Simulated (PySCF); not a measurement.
# NF3 (nitrogen trifluoride): levels of theory compared

We compute a comparison of 6 runs (BHLYP/cc-pVTZ, CAM-B3LYP/cc-pVTZ, M06-2X/cc-pVTZ, TPSS/cc-pVTZ, revPBE/cc-pVTZ, CCSD(T)/cc-pVTZ) of NF3 (nitrogen trifluoride). The job is set up through a Python script.

The calculation is run with PySCF 2.14.0.

1 further run of the same task is left out (set aside as unsound or not needed).

**What is known from experiment.**

NF₃ is a trigonal pyramid with three equivalent N–F single bonds and a lone pair on nitrogen. Reference works give the bond length as 1.371 Å [4], 1.37 Å [5] and 1.36 ± 0.02 Å [6], and the F–N–F angle as 102.1° [5], 102.3° [7] and 102.5 ± 1.5° [6]. These compiled geometries are a guide rather than a fine test.

The compiled rotational constants are more precise: B₀ = 0.356282 cm⁻¹ for the ¹⁴N species [9], and 10680.96 MHz perpendicular to the symmetry axis, from rotational spectroscopy [10]. After conversion of units they agree to about one part in 10⁵. A bond length of 1.371 Å with an angle of 102.1° reproduces them to about 0.1%, whereas 1.36 Å with 102.5° gives a constant more than 1% too large, though still within the uncertainty of that bond length.

Two compiled fundamentals belong to the N–F stretches: ν₁, the symmetric one, at 1032 cm⁻¹ and ν₃, the degenerate one, at 905 cm⁻¹ [13].

The mean N–F bond energy is compiled as 66.7 kcal/mol [8]. Removing the first fluorine, NF₃ → NF₂ + F, takes 58.4 ± 4.4 kcal/mol [3], a different quantity. This was derived through a thermochemical cycle from the N₂F₄ dissociation enthalpy, measured by mass spectrometry, and literature formation enthalpies, among them −29.7 ± 1.8 kcal/mol for NF₃, quoted from earlier work [3].

For the formation enthalpy of the gas, reference works give a standard value of −132.1 kJ/mol [1], about −32 kcal/mol, and −30.06 ± 0.3 kcal/mol for the ideal gas at 0 K [2]. The gap between these two has the sign and rough size expected for warming from 0 K to room temperature. Putting the standard value into the cycle would raise the first dissociation energy by about 2 kcal/mol, well inside its uncertainty.

A static calculation should give harmonic stretching wavenumbers roughly 20 cm⁻¹ above the fundamentals, an equilibrium rotational constant slightly above B₀, and an atomisation energy larger by the zero-point energy, roughly 6 kcal/mol.

The compiled dipole moments are small and close together: 0.23 D [5], 0.235 D [11] and 0.24 D [12]. Reference works also give a ¹⁴N quadrupole coupling with a magnitude of 7.07 MHz in the gas [14] (the constant along the symmetry axis is negative) and an average ground-state dipole polarizability of 3.62 × 10⁻²⁴ cm³ [15]. The latter is a static value that likely includes a vibrational part, so a purely electronic polarizability should come out clearly lower. The compiled first ionisation energy, 13.2 eV [16], is an old value; the modern one is near 13 eV.

Sources

[1] a printed reference work, on standard thermodynamic data of inorganic substances
[2] a printed reference work, on enthalpies of formation of small gas molecules
[3] "Mass Spectrometric Study of NF2, NF3, N2F2, and N2F4" (1961, doi:10.6028/jres.065A.041)
[4] a printed reference work, on bond lengths, covalent radii and electronegativity differences
[5] a printed reference work, on dipole moments and bond data of small molecules
[6] a printed reference work, on bond lengths and angles of inorganic molecules
[7] a printed reference work, on bond angles and electron pair repulsion in molecules
[8] a printed reference work, on polar covalence and bond energies of gaseous halides
[9] a printed reference work, on rotational constants and geometries of four-atomic molecules
[10] a printed reference work, on rotational energy levels of symmetric rotor molecules
[11] a printed reference work, on permittivity and dipole moments of gases
[12] a printed reference work, on molecular shape and dipole moments of molecules
[13] a printed reference work, on rotational constants, vibrational frequencies and rotation barriers of molecules
[14] a printed reference work, on nuclear quadrupole resonance of inorganic compounds
[15] a printed reference work, on average electric dipole polarizabilities of molecules
[16] a printed reference work, on ionisation energies of atoms and small molecules

This is context; the session makes no direct comparison.

**1. Starting point**

NF3 has 4 atoms, charge 0, and is taken as a singlet. SMILES: `FN(F)F`. The coordinates come from a PBE0-D4/def2-TZVP relaxation.

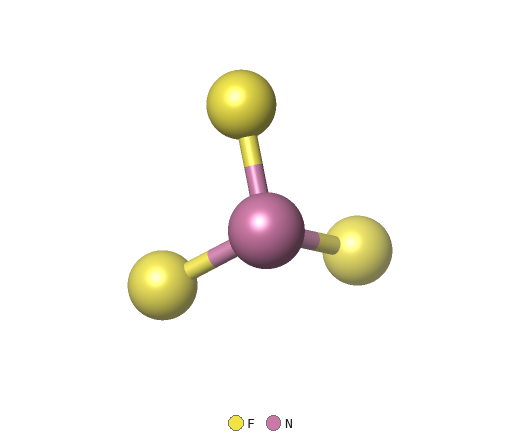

Viewed from a chosen angle; fluorine yellow, nitrogen pink.

**2. The energy at BHLYP/cc-pVTZ (run 1)**

Input file input.py:

```python
from pyscf import gto, dft

mol = gto.M(
    atom=[
    ('F', (0.614010, 0.000340, 1.066930)),
    ('N', (0.353420, -0.074150, -0.266250)),
    ('F', (-0.636280, -1.006490, -0.312240)),
    ('F', (-0.331150, 1.080310, -0.488440)),
],
    max_memory=1860,
    basis='cc-pvtz',
    verbose=3,
    spin=0,
)

myscf = dft.RKS(mol, xc='bhandhlyp')
myscf.grids.level = 5
myscf.conv_tol = 1e-10
myscf.kernel()
if not myscf.converged:
    myscf = myscf.newton().run(myscf.mo_coeff, myscf.mo_occ)

e_tot = myscf.e_tot
print('E = %.10f Eh' % e_tot)
```

Run with:

```console
$ OMP_NUM_THREADS=1 python input.py
```

The program printed:

```text
converged SCF energy = -354.06795823587
E = -354.0679582359 Eh
```

It took 18 s on 1 thread of Arm Neoverse V2, shared host; peak memory 0.68 GiB.

**3. The energy at CAM-B3LYP/cc-pVTZ (run 2)**

Input file job.py:

```python
# FN(F)F
from pyscf import gto, dft

mol = gto.Mole()
mol.atom = [
    ('F', (0.614010, 0.000340, 1.066930)),
    ('N', (0.353420, -0.074150, -0.266250)),
    ('F', (-0.636280, -1.006490, -0.312240)),
    ('F', (-0.331150, 1.080310, -0.488440)),
]
mol.verbose = 3
mol.basis = 'cc-pvtz'
mol.max_memory = 1860
mol.build()

ks = dft.RKS(mol, xc='cam-b3lyp')
ks.conv_tol = 1e-10
ks.grids.level = 5
ks.kernel()
if not ks.converged:
    ks = ks.newton().run(ks.mo_coeff, ks.mo_occ)

e_tot = ks.e_tot
print('E(%s) = %.9f' % ('CAM-B3LYP', e_tot))
```

Run with:

```console
$ OMP_NUM_THREADS=1 python job.py
```

The program printed:

```text
converged SCF energy = -354.136984599305
E(CAM-B3LYP) = -354.136984599
```

It took 28 s on 1 thread of Arm Neoverse V2, shared host; peak memory 0.68 GiB.

Runs 3 to 5 aren't shown in full; the table further down has their settings and results.

**4. A single-point energy at CCSD(T)/cc-pVTZ (run 6)**

Input file run.py:

```python
from pyscf import gto, scf, cc

mol = gto.M(
    atom=[
    ('F', (0.614010, 0.000340, 1.066930)),
    ('N', (0.353420, -0.074150, -0.266250)),
    ('F', (-0.636280, -1.006490, -0.312240)),
    ('F', (-0.331150, 1.080310, -0.488440)),
],
    max_memory=1860,
    basis='cc-pvtz',
    verbose=3,
    charge=0,
)

hf = scf.RHF(mol)
hf.conv_tol = 1e-10
hf.kernel()
if not hf.converged:
    hf = hf.newton().run(hf.mo_coeff, hf.mo_occ)

mycc = cc.CCSD(hf, frozen=4)
mycc.kernel()
e_t = mycc.ccsd_t()
energy = mycc.e_tot + e_t
print('E(%s) = %.9f' % ('CCSD(T)', energy))
```

Run with:

```console
$ OMP_NUM_THREADS=1 python run.py
```

The program printed:

```text
converged SCF energy = -352.67833039606
E(CCSD) = -353.6447501192523  E_corr = -0.9664197231919416
CCSD(T) correction = -0.035203144257375
E(CCSD(T)) = -353.679953264
```

Run time: 2.9 min. Hardware: 1 thread of Arm Neoverse V2, shared host; peak memory 1.7 GiB.

**5. The series**

```
run              level  integration grid  frozen core orbitals  energy (Eh)  dipole moment (D) of the reference  HOMO energy (eV)  LUMO energy (eV)  wall time
  1      BHLYP/cc-pVTZ                 5                     –  -354.067958                                0.22            -12.05              2.59       18 s
  2  CAM-B3LYP/cc-pVTZ                 5                     –  -354.136985                                0.14            -11.67              2.23       28 s
  3     M06-2X/cc-pVTZ                 5                     –  -354.103895                                0.20            -12.01              2.41       39 s
  4       TPSS/cc-pVTZ                 5                     –  -354.262286                                0.07             -8.34             -0.26       35 s
  5     revPBE/cc-pVTZ                 5                     –  -354.123276                                0.03             -8.04             -0.30       16 s
  6    CCSD(T)/cc-pVTZ                 –                     4  -353.679953                                0.35            -15.09              6.67    2.9 min
```

**6. Summary of results**

```
                                          quantity          value
                               run 6: total energy  -353.67995 Eh
       run 6: dipole moment (Hartree–Fock density)         0.35 D
        run 6: HOMO energy (Hartree–Fock orbitals)      -15.09 eV
        run 6: LUMO energy (Hartree–Fock orbitals)        6.67 eV
      run 6: HOMO–LUMO gap (Hartree–Fock orbitals)       21.75 eV
run 6: correlation energy (4 core orbitals frozen)    -1001.6 mEh
                             run 6: (T) correction     -35.20 mEh
                              run 6: T1 diagnostic          0.015
```

**Reading.** Over runs 1, 2, 3, 4, 5 the dipole moment (its size) runs from 0.03 D (revPBE/cc-pVTZ) to 0.22 D (BHLYP/cc-pVTZ). Over runs 1, 2, 3, 4, 5 the HOMO–LUMO gap runs from 7.73 eV (revPBE/cc-pVTZ) to 14.64 eV (BHLYP/cc-pVTZ). Totals of different functionals can't be ranked against each other. All runs together took 5.1 min, the longest 2.9 min.
